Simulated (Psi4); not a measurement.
# HO2 (hydroperoxy): UMP2/def2-TZVPPD

What is the vertical ionisation energy of HO2 (hydroperoxy) at UMP2/def2-TZVPPD? 

Program for the calculation: Psi4 1.11.

2 further runs of the same task are left out: 2 set aside as unsound or not needed.

**Experimental background.**

Laser magnetic resonance on the gaseous radical gives the rotational constants. An early determination, taken from a reference work, has A = 20.358 ± 0.003 cm⁻¹, B = 1.1179 ± 0.0008 cm⁻¹ and C = 1.0567 ± 0.0005 cm⁻¹ [3].

Matrix-isolation spectroscopy gives the vibrational fundamentals. A reference work lists the O–H stretch at 3414 cm⁻¹, the bend at 1389 cm⁻¹ and the O–O stretch at 1101 cm⁻¹ [8]. Infrared spectra of carbon-doped solid argon at 10 K, irradiated with vacuum-ultraviolet light, show a band at 1388.5 cm⁻¹ that is assigned to HOO and labelled ν₁ [7]. Its position is that of the bend, usually numbered ν₂. The O–H stretch needs the most care in a comparison: a harmonic calculation on the free molecule should lie higher by roughly 250 cm⁻¹, mostly through anharmonicity, with a matrix shift of some 20 cm⁻¹ included.

Electron spectroscopy of the gas gives a vertical ionisation energy of 11.5 eV for the outermost valence shell [1]. Another reference work gives a first ionisation energy of 11.35 ± 0.01 eV [2]. The lower figure is what would be expected of an adiabatic threshold, so the two need not conflict.

Thermochemical compilations give the enthalpy of formation of the gas from the elements. One evaluation has 15.2 kJ/mol at 0 K and 12.3 kJ/mol at 298 K [4]. An older 298 K value of 13.8 ± 3.3 kJ/mol [6] agrees with the latter within its uncertainty, whereas another old value, 22.2 ± 8 kJ/mol [5], is too high. Zero-point motion raises the 0 K enthalpy by roughly 15 kJ/mol over a purely electronic reaction energy, because the radical holds more zero-point energy than the H₂ and O₂ from which it is formed.

Sources

[1] a printed reference work, on molecular photoionization in astrophysics and aeronomy
[2] a printed reference work, on ionisation energies of gas-phase atoms and small molecules
[3] a printed reference work, on laser magnetic resonance spectra of gaseous free radicals
[4] a printed reference work, on gas-phase enthalpies of formation of atmospheric species
[5] a printed reference work, on heats of formation of free radicals
[6] a printed reference work, on standard thermodynamic properties of minerals and gases
[7] "Laboratory experiments on the low temperature formation of carbonaceous grains in the ISM" (2017, arXiv:1710.08445)
[8] a printed reference work, on vibrational frequencies of small inorganic molecules

The runs below aren't set against these values.

### 1 The molecule

HO2 has 3 atoms, charge 0, and is taken as a doublet. SMILES: `[O]O`. Geometry: relaxed at PBE0-D4/def2-TZVP.

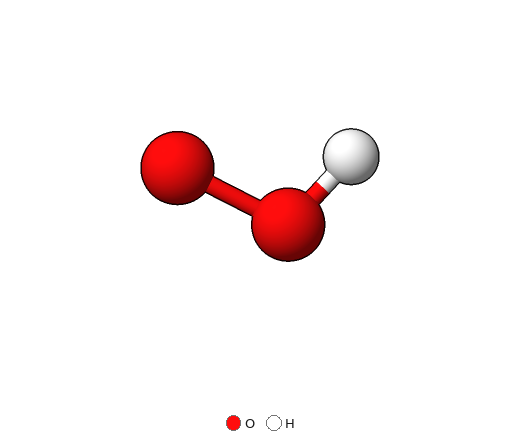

Viewed from a chosen angle; oxygen red, hydrogen white.

### 2 The energy at UMP2/def2-TZVPPD

The input, job.in:

```
memory 2200 MB

molecule m {
  0 2
  O
  O 1 r2
  H 2 r3 1 a3

  r2 = 1.308727
  r3 = 0.97492
  a3 = 105.80222
  symmetry c1
}

set globals {
  reference uhf
  puream true
  e_convergence 1e-09
  d_convergence 1e-08
  scf_type pk
  num_frozen_docc 2
  mp2_type conv
  maxiter 100
}

energy('mp2/def2-TZVPPD')
print_variables()
```

Run with:

```
psi4 -i job.in -o job.out -n 1
```

job.out:

```text
[...]
  Running in c1 symmetry.
[...]
  Nuclear repulsion =   32.530561813267639
[...]
  Multiplicity = 2
[...]
  Nalpha       = 9
  Nbeta        = 8
[...]
    Number of basis functions: 97
[...]
   @UHF iter   1:  -150.18298318257558   -7.33044e-01   3.20978e-03 ADIIS/DIIS
[...]
   @UHF iter  16:  -150.24601863893835   -1.74225e-11   9.78558e-09 DIIS
[...]
   @S^2 Observed:                7.630967096E-01
[...]
    Orbital Energies [Eh]
    ---------------------
    Alpha Occupied:
       1A    -20.684454     2A    -20.674223     3A     -1.588669
       4A     -1.203281     5A     -0.778294     6A     -0.762458
       7A     -0.681712     8A     -0.524220     9A     -0.518782
    Alpha Virtual:
      10A      0.068847    11A      0.088395    12A      0.125139
      13A      0.126078    14A      0.160986    15A      0.164576
      16A      0.167092    17A      0.247928    18A      0.265375
      19A      0.276508    20A      0.326237    21A      0.346880
      22A      0.410713    23A      0.492691    24A      0.509720
      25A      0.517742    26A      0.558513    27A      0.580019
[...]
  @UHF Final Energy:  -150.24601863893835
   => Energetics <=
    Nuclear Repulsion Energy =             32.5305618132676386
    One-Electron Energy =                -271.7300224420483801
    Two-Electron Energy =                  88.9534419898423891
    Total Energy =                       -150.2460186389383523
  UHF NO Occupations:
  HONO-2 :    7  A 1.9978744
  HONO-1 :    8  A 1.9968358
[...]
 Multipole Moments:
 ------------------------------------------------------------------------------------
     Multipole            Electronic (a.u.)      Nuclear  (a.u.)        Total (a.u.)
 ------------------------------------------------------------------------------------
 L = 1.  Multiply by 2.5417464519 to convert [e a0] to [Debye]
 Dipole X            :         -0.1669208            0.8522822            0.6853614
 Dipole Y            :          0.4507182           -0.8357249           -0.3850067
 Dipole Z            :         -0.0000000            0.0000000           -0.0000000
 Magnitude           :                                                    0.7860982
[...]
	SCS-MP2 Total Energy (a.u.)        :  -150.67967048307307
	SOS-MP2 Total Energy (a.u.)        :  -150.64206372249944
	SCSN-MP2 Total Energy (a.u.)       :  -150.44458233476712
[...]
	SOS-PI-MP2 Total Energy (a.u.)     :  -150.70807123642629
[...]
	MP2 Total Energy (a.u.)            :  -150.68887649029350
[...]
```

It took 14 s on 1 thread of Intel Xeon at 2.50GHz (Skylake/Cascade Lake), shared host; peak memory 0.55 GiB.

### 3 The singlet cation at the same level

The input, job.dat:

```
memory 2200 mb

molecule system {
  1 1
  O
  O 1 1.308727
  H 2 0.97492 1 105.80222
  symmetry c1
}

set {
  basis def2-TZVPPD
  puream true
  e_convergence 1e-09
  d_convergence 1e-08
  scf_type pk
  num_frozen_docc 2
  mp2_type conv
}

e = energy("mp2")
print_variables()
```

Run with:

```
psi4 -n 1 job.dat job.out
```

job.out:

```text
[...]
  Running in c1 symmetry.
[...]
  Nuclear repulsion =   32.530561813267639
[...]
  Multiplicity = 1
[...]
  Nalpha       = 8
  Nbeta        = 8
[...]
    Number of basis functions: 97
[...]
   @RHF iter   1:  -149.68883998697129   -2.38901e-01   4.42210e-03 ADIIS/DIIS
[...]
   @RHF iter  13:  -149.77834605961883   -4.74643e-12   3.83249e-09 DIIS
[...]
    Orbital Energies [Eh]
    ---------------------
    Doubly Occupied:
       1A    -21.194684     2A    -21.153392     3A     -1.995990
       4A     -1.577563     5A     -1.199439     6A     -1.106949
       7A     -1.008682     8A     -0.948927
[...]
  @RHF Final Energy:  -149.77834605961883
   => Energetics <=
    Nuclear Repulsion Energy =             32.5305618132676386
    One-Electron Energy =                -264.2465648314185387
    Two-Electron Energy =                  81.9376569585320453
    Total Energy =                       -149.7783460596188547
[...]
 Multipole Moments:
 ------------------------------------------------------------------------------------
     Multipole            Electronic (a.u.)      Nuclear  (a.u.)        Total (a.u.)
 ------------------------------------------------------------------------------------
 L = 1.  Multiply by 2.5417464519 to convert [e a0] to [Debye]
 Dipole X            :         -0.0385450            0.8522822            0.8137372
 Dipole Y            :          0.4343646           -0.8357249           -0.4013603
 Dipole Z            :          0.0000000            0.0000000            0.0000000
 Magnitude           :                                                    0.9073358
[...]
	SCS-MP2 Total Energy (a.u.)        :  -150.25404334653712
	SOS-MP2 Total Energy (a.u.)        :  -150.21378363768127
	SCSN-MP2 Total Energy (a.u.)       :  -149.99091732237773
[...]
	SOS-PI-MP2 Total Energy (a.u.)     :  -150.28635656735835
[...]
	MP2 Total Energy (a.u.)            :  -150.26198983457175
[...]
```

Run time: 10 s. Hardware: 1 thread of Intel Xeon at 2.50GHz (Skylake/Cascade Lake), shared host; peak memory 0.55 GiB.

### 4 Summary of results

At UMP2/def2-TZVPPD, 2 core orbitals frozen:

```
                                                               quantity          value
                                              doublet HO2: total energy  -150.68888 Eh
doublet HO2: HOMO energy (Hartree–Fock orbitals) (highest over α and β)      -13.12 eV
 doublet HO2: LUMO energy (Hartree–Fock orbitals) (lowest over α and β)        1.87 eV
               doublet HO2: correlation energy (2 core orbitals frozen)     -442.9 mEh
                         doublet HO2: ⟨S²⟩ of the reference determinant          0.763
                                           singlet cation: total energy  -150.26199 Eh
                    singlet cation: HOMO energy (Hartree–Fock orbitals)      -25.82 eV
                    singlet cation: LUMO energy (Hartree–Fock orbitals)      -10.55 eV
                  singlet cation: HOMO–LUMO gap (Hartree–Fock orbitals)       15.27 eV
            singlet cation: correlation energy (2 core orbitals frozen)     -483.6 mEh
                     vertical ionisation energy (to the singlet cation)      11.616 eV
```

What this shows: Removing an electron at fixed nuclei costs 11.62 eV (268 kcal/mol). Only the singlet of the ionised species was computed; a triplet could lie lower.
